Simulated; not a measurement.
**Zr: a test of stability by relaxation**

This session takes Zr and sets out to relax the cell and break the symmetry and see whether a relaxation comes back.

Method: DFT PBE, scalar-relativistic, plane waves, PAW.

2 further runs of the same task are left out: 2 that didn't finish.

**Experimental background.**

From a printed reference work, data compilation, for a bulk crystal of Zr at 298.15 K: lattice constant a 3.232 Å; lattice constant c 5.147 Å.

The results are compared with them further down.

## 1. Starting point

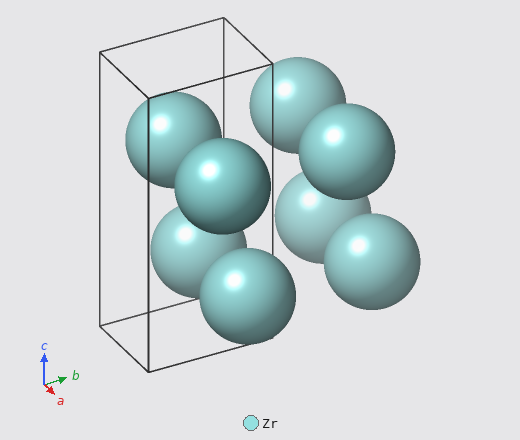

Start, viewed slightly off an axis; zirconium light teal. 2×2×1 cells are drawn.

Structure file:

```
Zr
1.0
     3.23200    0.00000    0.00000
    -1.61600    2.79899    0.00000
     0.00000    0.00000    5.14700
Zr
2
Direct
  0.33333 0.66667 0.25000
  0.66667 0.33333 0.75000
```

Source of the structure: the Crystallography Open Database.

## 2. A first look at the start

Input file input.yaml:

```yaml
crystal:
  lattice:
    - [3.2319982225, 0.0, 0.0]
    - [-1.6159991112, 2.7989925656, 0.0]
    - [0.0, 0.0, 5.147]
  atoms:
    - { symbol: Zr, position: [0.3333333333, 0.6666666667, 0.25] }
    - { symbol: Zr, position: [0.6666666667, 0.3333333333, 0.75] }
basis:
  ecutwfc: 420
kpoints:
  mp_grid: { grid: [6, 6, 4] }
hamiltonian:
  xc: pbe
scf:
  occupations: { method: gaussian, width: 0.1 }
output:
  forces: true
  stress: true
  eigenvalues: true
```

The run is started by

```
$ dft run input.yaml --threads 2 --pin off --max-ram 5120MiB --backend cpu --events-out ev --progress --plain --runs-dir out
```

Output, cut to the lines that bear on the results:

```text
Warning: RAYON_NUM_THREADS=2 ignored (pool sized by the plan → 2); use --threads N
[...]
Pseudopotentials: kind: paw
Pseudopotential: Zr, paw, valence charge 12, recommended cutoff 420 eV (normal), Zr.paw
Functional definition: PBE
[...]
Crystal: 2 atoms, lattice volume = 46.562 Å³
Basis set: ecut = 420 eV, 929 PW (Γ), exchange–correlation on 48×48×72 points (8 copies of the dense FFT grid, shifted against one another)
Bands: 16, of which v1, the nominal top of the filled ones, is band 12 counted from 1 (11 counted from 0)
Symmetry: 24 space group operations
Space group: P63/mmc (ITA 194), of the structure as read, at distance tolerance 3.6e-5 Å
k-points: 21 of 144
[...]
SCF iter   1: F=—  HF=-8367.668736 eV  |F-HF|=—  |Δ(HF+E_count)|=         —  Δρ=3.39e-3  dr2=2.22e-3  ethr=1.77e-3  ⟨swp⟩=4.7  Hψ=1424  notcnv=0
[...]
SCF iter   6: F=-8367.668022 eV  HF=-8367.668022 eV  |F-HF|=4.37e-11  |Δ(HF+E_count)|=   9.41e-9  Δρ=2.16e-6  dr2=1.41e-9  ethr=2.02e-10  ⟨swp⟩=2.1  Hψ=1043  notcnv=0
[...]
SCF converged after 6 iterations
Free energy (F): -8367.668022 eV
[...]
E sigma→0 (E₀):  -8367.661784 eV
Entropy (-TS):   -0.012476 eV (-6.238 meV/atom)
Fermi energy:    14.059619 eV
[...]
--- Forces (eV/Å), atoms counted from 1 ---
  atom   1  Zr     0.00000000     0.00000000     0.00000000
  atom   2  Zr    -0.00000000    -0.00000000    -0.00000000
[...]
--- Stress (GPa, compression-positive) ---
       -0.022995       0.000000       0.000000
        0.000000      -0.022995       0.000000
        0.000000       0.000000       0.787848
  P = ⅓ Tr σ = 0.2473 GPa (2.473 kbar)
--- Band table (eV; the first three rows and the last of 21) ---
  k-point 0: bands = ["-34.8100", "-34.6549", "-13.3475", "-12.4686", "-12.4686", "-12.3392", "-12.3267", "-12.3267", "8.3582", "10.9778", "14.8734", "14.8734", "15.0186", "15.1782", "15.5670", "15.5670"]
[...]
```

Run time: 1.2 s. Hardware: 2 threads of Arm Neoverse V2, shared host; peak memory 0.29 GiB.

The probe gives pressure 0.2 GPa, largest force 0.00 eV/Å, gap on this mesh none (metal). The gap decides the next run's mesh: 15×15×8 points.

## 3. Full relaxation

Changes to input.yaml since step 2:

```diff
@@ -11,3 +11,3 @@
 kpoints:
-  mp_grid: { grid: [6, 6, 4] }
+  mp_grid: { grid: [15, 15, 8] }
 hamiltonian:
@@ -20 +20,10 @@
   eigenvalues: true
+  write_density: true
+  write_potential: true
+  elf: true
+  volumetric_format: npy
+relax:
+  adjacent_minimum: "off"
+  f_tol: 0.005
+  max_steps: 80
+  cell: { stress_tol: 0.05 }
```

The run is started by

```
$ dft run input.yaml --threads 2 --pin off --max-ram 5120MiB --backend cpu --events-out ev --progress --plain --runs-dir out
```

Output, cut to the lines that bear on the results:

```text
Warning: RAYON_NUM_THREADS=2 ignored (pool sized by the plan → 2); use --threads N
[...]
[... 3 set-up lines as earlier in the session ...]
[...]
Crystal: 2 atoms, lattice volume = 46.562 Å³
Basis set: ecut = 420 eV, 929 PW (Γ), exchange–correlation on 48×48×72 points (8 copies of the dense FFT grid, shifted against one another)
Bands: 16, of which v1, the nominal top of the filled ones, is band 12 counted from 1 (11 counted from 0)
[... 2 set-up lines as earlier in the session ...]
k-points: 135 of 1800
[...]
SCF iter   1: F=—  HF=-8367.676490 eV  |F-HF|=—  |Δ(HF+E_count)|=         —  Δρ=3.14e-3  dr2=1.97e-3  ethr=1.77e-3  ⟨swp⟩=4.8  Hψ=9150  notcnv=0
[...]
        0.000000      -0.048604       0.000000
       -0.000000       0.000000       0.014448
  P = ⅓ Tr σ = -0.0276 GPa (-0.276 kbar)
--- Band table (eV; the first three rows and the last of 135) ---
  k-point 0: bands = ["-34.9020", "-34.7524", "-13.4212", "-12.5622", "-12.5622", "-12.4367", "-12.4254", "-12.4254", "8.2889", "10.9115", "14.7977", "14.7977", "14.9052", "15.0513", "15.4771", "15.4771"]
[...]
--- Relaxed structure (3 steps of the walk, 3 accepted, 1 SCFs on fresh bases) ---
  F+E_penalty+E_count = -8367.67652702 eV   max|allowed force component| = 1.018e-16 eV/Å   (the final SCF, on the basis selected at the relaxed cell)
  cell:  # Å, volume = 46.7845 Å³
    - [3.2327898671184183, -2.887453276593205e-11, -1.7302250287759616e-34]
    - [-1.6163949335342027, 2.7996781500359074, -2.587016075206642e-35]
    - [-1.8369375249623336e-34, -2.0665547155826255e-34, 5.169119757585518]
  atoms:
    - { symbol: Zr, position: [0.3333333333333333, 0.6666666666666666, 0.25000000000000006] }
    - { symbol: Zr, position: [0.6666666666666666, 0.3333333333333333, 0.7500000000000001] }
```

It took 9.4 s on 2 threads of Arm Neoverse V2, shared host; peak memory 0.39 GiB.

Relaxation path:

| step | energy from step 1 (eV/cell) | largest force component (eV/Å) | pressure (GPa) | volume (Å³) |
| --- | --- | --- | --- | --- |
| 1 | 0.0000 | 0.0000 | 0.45 | 46.56 |
| 2 | 0.0000 | 0.0000 | -0.53 | 47.04 |
| 3 | -0.0005 | 0.0000 | -0.03 | 46.78 |
| 4 | -0.0005 | 0.0000 | -0.03 | 46.78 |

Step 1 is the start. Step 4 repeats the geometry before it on a plane-wave basis chosen anew for that cell, so its energy need not be comparable with the rows above.

|  | before | after | change |
| --- | --- | --- | --- |
| a (Å) | 3.232 | 3.233 | 0.0 % |
| b (Å) | 3.232 | 3.233 | 0.0 % |
| c (Å) | 5.147 | 5.169 | +0.4 % |
| volume (Å³/atom) | 23.28 | 23.39 | +0.5 % |
| shortest distance (Å) | 3.179 | 3.188 | +0.3 % |
| space group (0.01 Å) | P6_3/mmc | P6_3/mmc | same |

Forces and stress were held to the start's 24 operations: a distortion of lower symmetry was not tested.

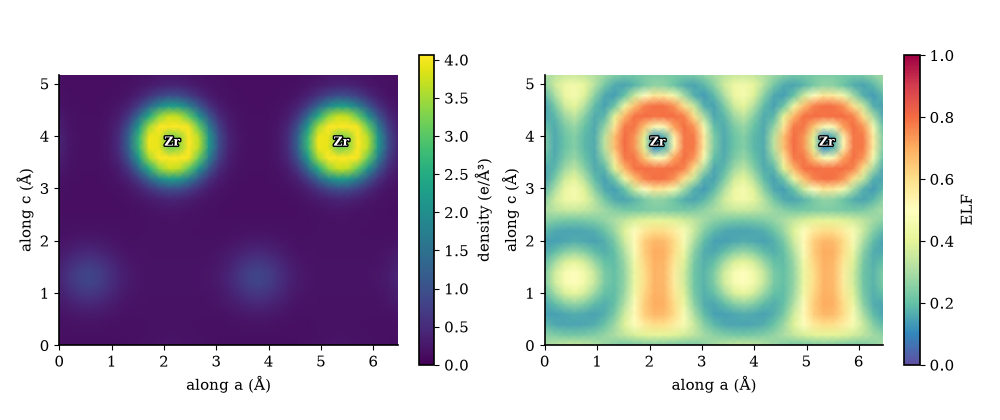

Density (left) and ELF (right) in a lattice plane of the grid's cell (edges 3.23 and 5.17 Å, at 0.333 of the third edge), which holds Zr. Only atoms in the plane are labelled. Both are smooth fields of the valence electrons: close to the nuclei they are not physical.

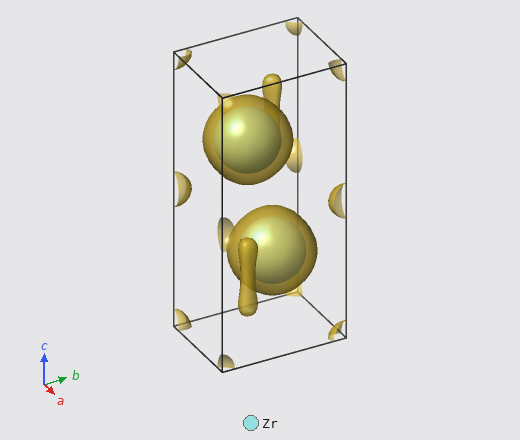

Surface of ELF = 0.68, drawn in one cell.

Maxima of ELF outside the ion cores: 0.74 between the atoms, 2.3 Å from Zr.

## 4. The reference: the undisturbed cell on the scan's mesh

Input file input.yaml:

```yaml
crystal:
  lattice:
    - [-3.2327898671, 0.0, 0.0]
    - [0.0, 0.0, -5.1691197576]
    - [-1.0e-10, -5.5993563, 0.0]
  atoms:
    - { symbol: Zr, position: [0.5, 0.75, 0.1666666667] }
    - { symbol: Zr, position: [0.0, 0.75, 0.6666666667] }
    - { symbol: Zr, position: [0.0, 0.25, 0.3333333333] }
    - { symbol: Zr, position: [0.5, 0.25, 0.8333333333] }
basis:
  ecutwfc: 420
kpoints:
  mp_grid: { grid: [10, 8, 6] }
hamiltonian:
  xc: pbe
scf:
  occupations: { method: gaussian, width: 0.15 }
output:
  forces: true
  stress: true
  eigenvalues: true
```

The run is started by

```
$ dft run input.yaml --threads 2 --pin off --max-ram 5120MiB --backend cpu --events-out ev --progress --plain --runs-dir out
```

Output, cut to the lines that bear on the results:

```text
Warning: RAYON_NUM_THREADS=2 ignored (pool sized by the plan → 2); use --threads N
[...]
[... 3 set-up lines as earlier in the session ...]
[...]
Crystal: 4 atoms, lattice volume = 93.569 Å³
Basis set: ecut = 420 eV, 1849 PW (Γ), exchange–correlation on 48×72×80 points (8 copies of the dense FFT grid, shifted against one another)
Bands: 29, of which v1, the nominal top of the filled ones, is band 24 counted from 1 (23 counted from 0)
Symmetry: 16 space group operations
Space group: P63/mmc (ITA 194), of the structure as read, at distance tolerance 4.5e-5 Å
k-points: 120 of 480
[...]
SCF iter   1: F=—  HF=-16735.368355 eV  |F-HF|=—  |Δ(HF+E_count)|=         —  Δρ=3.05e-3  dr2=3.64e-3  ethr=1.77e-3  ⟨swp⟩=4.0  Hψ=12443  notcnv=0
[...]
SCF iter   6: F=-16735.367992 eV  HF=-16735.367992 eV  |F-HF|=6.88e-10  |Δ(HF+E_count)|=   2.27e-8  Δρ=1.62e-6  dr2=1.52e-9  ethr=2.08e-10  ⟨swp⟩=3.3  Hψ=10029  notcnv=0
[...]
SCF converged after 6 iterations
Free energy (F): -16735.367992 eV
[...]
E sigma→0 (E₀):  -16735.346868 eV
Entropy (-TS):   -0.042248 eV (-10.562 meV/atom)
Fermi energy:    13.924375 eV
[...]
--- Forces (eV/Å), atoms counted from 1 ---
  atom   1  Zr     0.00000000     0.00270927    -0.00000000
  atom   2  Zr     0.00000000     0.00270927    -0.00000000
  atom   3  Zr    -0.00000000    -0.00270927     0.00000000
  atom   4  Zr    -0.00000000    -0.00270927     0.00000000
[...]
--- Stress (GPa, compression-positive) ---
       -0.045884      -0.000000       0.000000
       -0.000000      -0.111452      -0.000000
        0.000000      -0.000000      -0.005588
  P = ⅓ Tr σ = -0.0543 GPa (-0.543 kbar)
--- Band table (eV; the first three rows and the last of 120) ---
[...]
```

It took 6.1 s on 2 threads of Arm Neoverse V2, shared host; peak memory 0.51 GiB.

The cell is repeated 2 times, 4 atoms in all. The reference gives a free energy of -16735.3680 eV, pressure -0.05 GPa, largest force 0.003 eV/Å and gap on the mesh none (metal).

## 5. The disturbance

All atoms moved at random, sigma 0.1 Å a component, cell strained at random, sigma 0.01. Displacements in the unstrained cell, with the mean shift removed:

```csv
atom,ux (Å),uy (Å),uz (Å)
Zr1,0.269,-0.041,-0.010
Zr2,0.057,0.003,0.118
Zr3,-0.210,-0.008,-0.088
Zr4,-0.117,0.046,-0.020
```

Strain (xx, yy, zz, yz, xz, xy; engineering shear): (-0.0086, -0.0019, -0.0007, -0.0076, -0.0268, 0.0068).

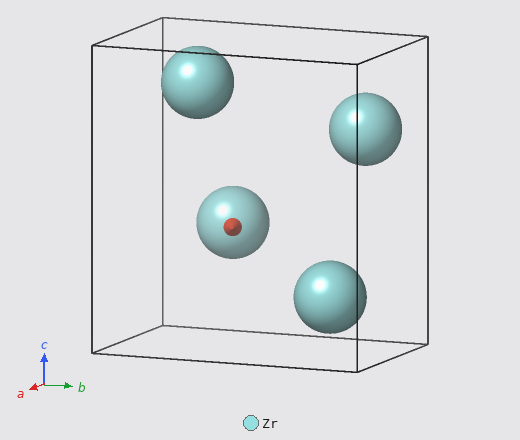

The displacements as arrows, enlarged. Each atom of the cell is drawn once.

## 6. The disturbed cell, one point

Input file input.yaml:

```yaml
crystal:
  lattice:
    - [-3.2048891945, -0.010996176, 0.0433495235]
    - [0.0693143965, 0.0196067704, -5.1654870902]
    - [-0.0190459357, -5.5889567279, 0.0212386825]
  atoms:
    - { symbol: Zr, position: [0.416813568, 0.7519909373, 0.1739607772] }
    - { symbol: Zr, position: [-0.0177568681, 0.7272386871, 0.6661117322] }
    - { symbol: Zr, position: [0.0648189428, 0.2669594091, 0.3347788437] }
    - { symbol: Zr, position: [0.5361243573, 0.2538109665, 0.8251486468] }
basis:
  ecutwfc: 420
kpoints:
  mp_grid: { grid: [10, 8, 6] }
hamiltonian:
  xc: pbe
scf:
  occupations: { method: gaussian, width: 0.15 }
output:
  forces: true
  stress: true
  eigenvalues: true
```

The run is started by

```
$ dft run input.yaml --threads 2 --pin off --max-ram 5120MiB --backend cpu --events-out ev --progress --plain --runs-dir out
```

Output, cut to the lines that bear on the results:

```text
Warning: RAYON_NUM_THREADS=2 ignored (pool sized by the plan → 2); use --threads N
[...]
[... 3 set-up lines as earlier in the session ...]
[...]
Crystal: 4 atoms, lattice volume = 92.505 Å³
Basis set: ecut = 420 eV, 1823 PW (Γ), exchange–correlation on 48×72×80 points (8 copies of the dense FFT grid, shifted against one another)
Bands: 29, of which v1, the nominal top of the filled ones, is band 24 counted from 1 (23 counted from 0)
Symmetry: 1 space group operations
Space group: P1 (ITA 1), of the structure as read, at distance tolerance 4.5e-5 Å
k-points: 244 of 480 (time reversal used)
[...]
SCF iter   1: F=—  HF=-16735.107739 eV  |F-HF|=—  |Δ(HF+E_count)|=         —  Δρ=3.03e-3  dr2=6.72e-3  ethr=1.77e-3  ⟨swp⟩=4.1  Hψ=25134  notcnv=0
[...]
SCF iter   7: F=-16735.106631 eV  HF=-16735.106631 eV  |F-HF|=4.36e-8  |Δ(HF+E_count)|=   9.94e-9  Δρ=5.05e-6  dr2=5.66e-8  ethr=2.08e-10  ⟨swp⟩=4.2  Hψ=21961  notcnv=0
[...]
SCF converged after 7 iterations
Free energy (F): -16735.106631 eV
[...]
E sigma→0 (E₀):  -16735.080733 eV
Entropy (-TS):   -0.051796 eV (-12.949 meV/atom)
Fermi energy:    13.990255 eV
[...]
--- Forces (eV/Å), atoms counted from 1 ---
  atom   1  Zr    -0.68247026     0.28028838    -0.34451896
  atom   2  Zr     0.27762818    -0.05625805    -0.72313216
  atom   3  Zr     0.51352583     0.36650414     0.60623498
  atom   4  Zr    -0.10869071    -0.59052275     0.46146447
[...]
--- Stress (GPa, compression-positive) ---
        1.520900      -2.401139       0.799927
       -2.401139      -0.161301      -0.316248
        0.799927      -0.316247       1.998181
  P = ⅓ Tr σ = 1.1193 GPa (11.193 kbar)
--- Band table (eV; the first three rows and the last of 244) ---
[...]
```

Run time: 21 s. Hardware: 2 threads of Arm Neoverse V2, shared host; peak memory 0.7 GiB.

(Part 1 of 2 ends here.)
